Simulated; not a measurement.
# CH2: single points with varied inputs

How do the results and run time of CH2 respond when the settings are drawn wide?

Program: an electronic-structure code, Gaussian basis. Level of theory: the settings change from run to run. These are calculated values, not measurements.

**Experimental background.**

Methylene has a triplet ground state, ³B₁, and a low-lying singlet, ¹A₁, which must be kept apart in any comparison. Compiled gas-phase enthalpies of formation are 392.9 kJ/mol at 0 K and 392 kJ/mol at 298 K [2], with a further standard value of 390.4 kJ/mol [3]. They fit the triplet, since the singlet lies roughly 40 kJ/mol higher. An old compiled value, 92.25 ± 1 kcal/mol at 0 K [1], is about 7 kJ/mol below the other 0 K value, a gap wider than its own uncertainty, and is doubtful. In a calculation that goes through atomisation, zero-point motion matters most: it makes the 0 K atomisation energy roughly 45 kJ/mol smaller than the static one. ZEKE photoelectron spectroscopy of the gas-phase radical gives an adiabatic ionisation energy of 10.3864 ± 0.0004 eV from the triplet ground state [5]. A compiled first ionisation energy of 10.396 eV [6] is higher by about 0.01 eV, far more than the ZEKE uncertainty. The compiled electron affinity is 0.652 ± 0.006 eV [4].

The compiled C–H length in the triplet is 1.078 Å [9] or, in an older value, 1.08 Å [8]; another compilation gives 1.085 Å for methylene without naming the state [7], which is somewhat too long for the triplet and should not be preferred. In the singlet the bond is longer, 1.111 Å [9]. The H–C–H angle separates the two states far more clearly. A spectroscopic value of 136° [10] fits the triplet, though it is an older figure and later work gives about 134°. For the singlet the compiled angles are 102.4° [8] and 103.2° [11]; the second is an old value, and later work supports the first. The triplet bends easily towards linearity, so vibrational averaging opens its angle beyond the equilibrium one. These compiled geometries serve to identify the state rather than as fine tests of a method.

Sources

[1] a printed reference work, on enthalpies of formation of small gas molecules
[2] a printed reference work, on gas-phase heats of formation of small molecules
[3] a printed reference work, on standard thermodynamic properties of chemical substances
[4] a printed reference work, on electron affinities of molecules and radicals
[5] a printed reference work, on photoelectron spectroscopy and thermochemistry of reactive organic molecules
[6] a printed reference work, on gas-phase proton affinities and ionisation energies
[7] a printed reference work, on fitting interatomic potentials for hydrocarbons
[8] a printed reference work, on diatomics-in-molecules potential energy surfaces of small hydrides
[9] a printed reference work, on equilibrium geometries of small main-group molecules
[10] a printed reference work, on molecular orbital theory and small molecule structures
[11] a printed reference work, on semiempirical molecular orbital calculations of molecular geometries

The runs below aren't set against these values.

**1. The relaxed structure**

The structure was relaxed beforehand with PBE0-D4 in a triple-zeta def2 set.

SMILES `[CH2] m1`, 3 atoms, charge 0, spin multiplicity 1.

Atoms are counted from 1 here; the program's logs count them from 0.

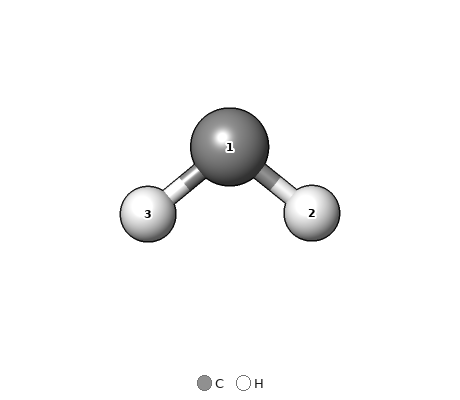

The structure; carbon grey, hydrogen white; atoms are numbered from 1 in the order of the file.

**2. wB97X-V/cc-pVTZ**

This run has charge -1, multiplicity 2.

in.yaml

```yaml
crystal:
  periodic: [false, false, false]
  atoms:
    - {symbol: C, position_ang: [-0.000000, -0.000000, 0.178279]}
    - {symbol: H, position_ang: [0.000000, 0.862096, -0.524997]}
    - {symbol: H, position_ang: [0.000000, -0.862096, -0.524997]}
basis:
  gaussian: {orbitals: cc-pVTZ}
total_charge: -1
magnetization: {spin_polarized: true, initial_magnetization: 1}
hamiltonian: {xc: {name: wB97X-V}}
output: {forces: true}
```

Command:

```
> dft run in.yaml --threads 2 --pin off --events-out ev --progress --plain --max-ram 32768MiB --backend cpu
```

The program printed:

```text
Functional definition: wB97X-V
  name "wB97X-V"
  cite "Mardirossian & Head-Gordon, Phys. Chem. Chem. Phys. 16, 9904 (2014) doi:10.1039/C3CP54374A"
  cite "Becke, J. Chem. Phys. 107, 8554 (1997) doi:10.1063/1.475007"
  cite "Vydrov & Van Voorhis, J. Chem. Phys. 133, 244103 (2010) doi:10.1063/1.3521275"
  parameter omega = 0.3/bohr
  parameter cx = 0.167
  parameter cx1 = 0.603
  parameter cx2 = 1.194
  parameter css0 = 0.556
  parameter css1 = -0.257
  parameter cos0 = 1.219
  parameter cos1 = -1.850
  parameter b = 6.0
  parameter c = 0.01
  exchange = spin_sum(e_x_unif_sr(omega)*poly(b97_u_x, 1 - cx, cx1, cx2)) + cx*exact_x_sr(omega) + exact_x_lr(omega)
  correlation = spin_sum(e_c_pw_same_spin*poly(b97_u_same, css0, css1))
      + integral(e_c_pw_opposite_spin*poly(b97_u_opposite, cos0, cos1)) + vv10(b, c)
284 factors; their error is unknown
81 factors; integrals over basis functions are off by at most 4.7e-6 eV
mean field evaluation 1: about -1065.1128 eV, gradient 6.1e0 eV
mean field evaluation 2: about -1065.3745 eV, gradient 2.2e0 eV
mean field evaluation 4: about -1065.4055 eV, gradient 3.0e-1 eV
mean field evaluation 8: about -1065.4063 eV, gradient 4.2e-3 eV
mean field -1065.40634605 eV, -39.1529610588 hartree, gradient 8.1e-5 eV, S^2 0.753006; 0 other end points of the search recorded, 0 dependent functions left out
the calculation of the forces begins
reference -1065.40634512 eV, -39.1529610248 hartree; 5, 4 occupied and 53, 54 virtual orbitals, 284 factors
Total energy: -1065.40634512 eV, -39.1529610248 hartree
Atom 0 at    -0.000000    -0.000000     0.178279 Å, force     0.000000    -0.000000     0.770347 eV/Å
Atom 1 at     0.000000     0.862096    -0.524997 Å, force    -0.000000     0.321241    -0.385173 eV/Å
Atom 2 at     0.000000    -0.862096    -0.524997 Å, force    -0.000000    -0.321241    -0.385173 eV/Å
Dipole moment:    -0.000000     0.000000    -0.398883 e Å
```

It took 0.96 s on 2 threads of AMD EPYC 7R13, shared host.

Largest force 0.770 eV/Å, ⟨S²⟩ 0.753.

**3. wB97M-V/x2c-TZVPPall**

This run has charge +1, multiplicity 2, high accuracy.

Changes to in.yaml since step 2:

```diff
@@ -7,6 +7,7 @@
 basis:
-  gaussian: {orbitals: cc-pVTZ}
-total_charge: -1
+  gaussian: {orbitals: x2c-TZVPPall}
+total_charge: 1
 magnetization: {spin_polarized: true, initial_magnetization: 1}
-hamiltonian: {xc: {name: wB97X-V}}
+hamiltonian: {xc: {name: wB97M-V}}
+accuracy: high
 output: {forces: true}
```

The command is unchanged.

The program printed:

```text
Functional definition: wB97M-V
  name "wB97M-V"
  cite "Mardirossian & Head-Gordon, J. Chem. Phys. 144, 214110 (2016) doi:10.1063/1.4952647"
  cite "Becke, J. Chem. Phys. 107, 8554 (1997) doi:10.1063/1.475007"
  cite "Vydrov & Van Voorhis, J. Chem. Phys. 133, 244103 (2010) doi:10.1063/1.3521275"
  # Of w^i u^j: cxij and so on, Table III.
  parameter omega = 0.3/bohr
  parameter cx = 0.15
  parameter cx01 = 1.007
  parameter cx10 = 0.259
  parameter css00 = 0.443
  parameter css04 = -1.437
  parameter css10 = -4.535
  parameter css20 = -3.390
  parameter css43 = 4.278
  parameter cos00 = 1.000
  parameter cos10 = 1.358
  parameter cos20 = 2.924
  parameter cos21 = -8.812
  parameter cos60 = -1.390
  parameter cos61 = 9.142
  parameter b = 6.0
  parameter c = 0.01
  gx(w, u) = 1 - cx + cx01*u + cx10*w
  gss(w, u) = css00 + css04*u^4 + css10*w + css20*w^2 + css43*w^4*u^3
  gos(w, u) = cos00 + cos10*w + (cos20 + cos21*u)*w^2 + (cos60 + cos61*u)*w^6
  exchange = spin_sum(e_x_unif_sr(omega)*gx(b97_w, b97_u_x)) + cx*exact_x_sr(omega) + exact_x_lr(omega)
  correlation = spin_sum(e_c_pw_mod_same_spin*gss(b97_w, b97_u_same))
      + integral(e_c_pw_mod_opposite_spin*gos(b97_w_opposite, b97_u_opposite)) + vv10(b, c)
939 factors; integrals over basis functions are off by at most 2.9e-9 eV
175 factors; integrals over basis functions are off by at most 1.6e-9 eV
mean field evaluation 1: about -1053.8760 eV, gradient 1.2e1 eV
mean field evaluation 2: about -1054.3964 eV, gradient 3.7e0 eV
mean field evaluation 4: about -1054.4608 eV, gradient 5.2e-1 eV
mean field evaluation 8: about -1054.4666 eV, gradient 8.4e-3 eV
mean field evaluation 16: about -1054.4666 eV, gradient 6.8e-7 eV
mean field -1054.46664486 eV, -38.7509344553 hartree, gradient 5.8e-8 eV, S^2 0.751370; 0 other end points of the search recorded, 0 dependent functions left out
the calculation of the forces begins
reference -1054.46664796 eV, -38.7509345694 hartree; 4, 3 occupied and 55, 56 virtual orbitals, 939 factors
Total energy: -1054.46664796 eV, -38.7509345694 hartree
Relativity: scalar
Atom 0 at    -0.000000    -0.000000     0.178279 Å, force     0.000000    -0.000000    -3.084860 eV/Å
Atom 1 at     0.000000     0.862096    -0.524997 Å, force     0.000000     1.149005     1.542430 eV/Å
Atom 2 at     0.000000    -0.862096    -0.524997 Å, force    -0.000000    -1.149005     1.542430 eV/Å
Dipole moment:     0.000000    -0.000000    -0.155415 e Å
```

Run time: 3.2 s. Hardware: 2 threads of AMD EPYC 7R13, shared host; peak memory 0.3 GiB.

Largest force 3.085 eV/Å, ⟨S²⟩ 0.751.

**4. RPA/aug-cc-pVDZ**

Set apart from the defaults: charge +1, multiplicity 2, atoms shaken by 0.08 Å, a point charge of 2.00 e beside it.

in.yaml

```yaml
crystal:
  periodic: [false, false, false]
  atoms:
    - {symbol: C, position_ang: [-0.079228, 0.043337, 0.117670]}
    - {symbol: H, position_ang: [-0.008739, 0.840451, -0.493408]}
    - {symbol: H, position_ang: [0.046695, -0.886889, -0.553796]}
basis:
  gaussian: {orbitals: aug-cc-pVDZ, point_charges: [{charge: 2.00, position_ang: [2.924, 0.214, 0.560]}]}
total_charge: 1
magnetization: {spin_polarized: true, initial_magnetization: 1}
hamiltonian: {xc: {name: HF}}
correlation: {method: rpa}
```

Same command.

The program printed:

```text
Functional definition: HF
  name "HF"
  cite "Fock, Z. Phys. 61, 126 (1930) doi:10.1007/BF01340294"
  parent pbe
  exchange = exact_x
  correlation = 0
407 factors; integrals over basis functions are off by at most 7.9e-4 eV
mean field evaluation 1: about -1039.2465 eV, gradient 8.5e0 eV
mean field evaluation 2: about -1039.2465 eV, gradient 8.5e0 eV
mean field evaluation 4: about -1039.7601 eV, gradient 7.7e-1 eV
mean field evaluation 8: about -1039.7729 eV, gradient 4.5e-3 eV
mean field -1039.77286856 eV, -38.2109481362 hartree, gradient 2.3e-6 eV, S^2 0.753866; 0 other end points of the search recorded, 0 dependent functions left out
1 core orbitals not correlated: weight in the atoms' cores, before any rotation towards them, 1.000 or more for the frozen orbitals, at most 0.000 for the correlated occupied ones
reference -1039.77286856 eV, -38.2109481362 hartree; 3, 2 occupied and 37, 38 virtual orbitals, 407 factors
Total energy: -1042.96855718 eV, -38.3283875267 hartree
```

Wall time 0.2 s (2 threads of AMD EPYC 7R13, shared host).

⟨S²⟩ 0.754.

**5. PBEsol/6-31G**

Set apart from the defaults: a grid of angular degree 11.

in.yaml

```yaml
crystal:
  periodic: [false, false, false]
  atoms:
    - {symbol: C, position_ang: [-0.000000, -0.000000, 0.178279]}
    - {symbol: H, position_ang: [0.000000, 0.862096, -0.524997]}
    - {symbol: H, position_ang: [0.000000, -0.862096, -0.524997]}
basis:
  gaussian: {orbitals: 6-31G, final_grid: {core_spheres: 5, valence_spheres: 4, degree: 11}}
hamiltonian: {xc: {name: PBEsol}}
output: {forces: true}
```

Launched as before.

The program printed:

```text
Functional definition: PBEsol
  name "PBEsol"
  cite "Perdew et al., Phys. Rev. Lett. 100, 136406 (2008) doi:10.1103/PhysRevLett.100.136406"
  cite "Perdew, Burke & Ernzerhof, Phys. Rev. Lett. 77, 3865 (1996) doi:10.1103/PhysRevLett.77.3865"
  parent pbesol
  exchange = pbesol_x
  correlation = pbesol_c
191 factors; integrals over basis functions are off by at most 2.9e-4 eV
mean field evaluation 1: about -1056.2559 eV, gradient 1.9e1 eV
mean field evaluation 2: about -1055.9074 eV, gradient 2.2e1 eV
mean field evaluation 4: about -1057.3662 eV, gradient 6.0e-2 eV
mean field evaluation 8: about -1057.3576 eV, gradient 4.0e-4 eV
mean field -1057.35761883 eV, -38.8571757893 hartree, gradient 2.6e-5 eV, S^2 0.000000; 0 other end points of the search recorded, 0 dependent functions left out
the calculation of the forces begins
reference -1057.35763103 eV, -38.8571762378 hartree; 4, 4 occupied and 9, 9 virtual orbitals, 191 factors
Total energy: -1057.35763103 eV, -38.8571762378 hartree
Atom 0 at    -0.000000    -0.000000     0.178279 Å, force     0.000000     0.000000     1.210627 eV/Å
Atom 1 at     0.000000     0.862096    -0.524997 Å, force     0.000000     0.800433    -0.605313 eV/Å
Atom 2 at     0.000000    -0.862096    -0.524997 Å, force     0.000000    -0.800433    -0.605313 eV/Å
Dipole moment:     0.000000    -0.000000    -0.441519 e Å
```

Run time: 0.15 s. Hardware: 2 threads of AMD EPYC 7R13, shared host.

Largest force 1.211 eV/Å, dipole 2.12 D.

(Continued in part 2 of 2.)
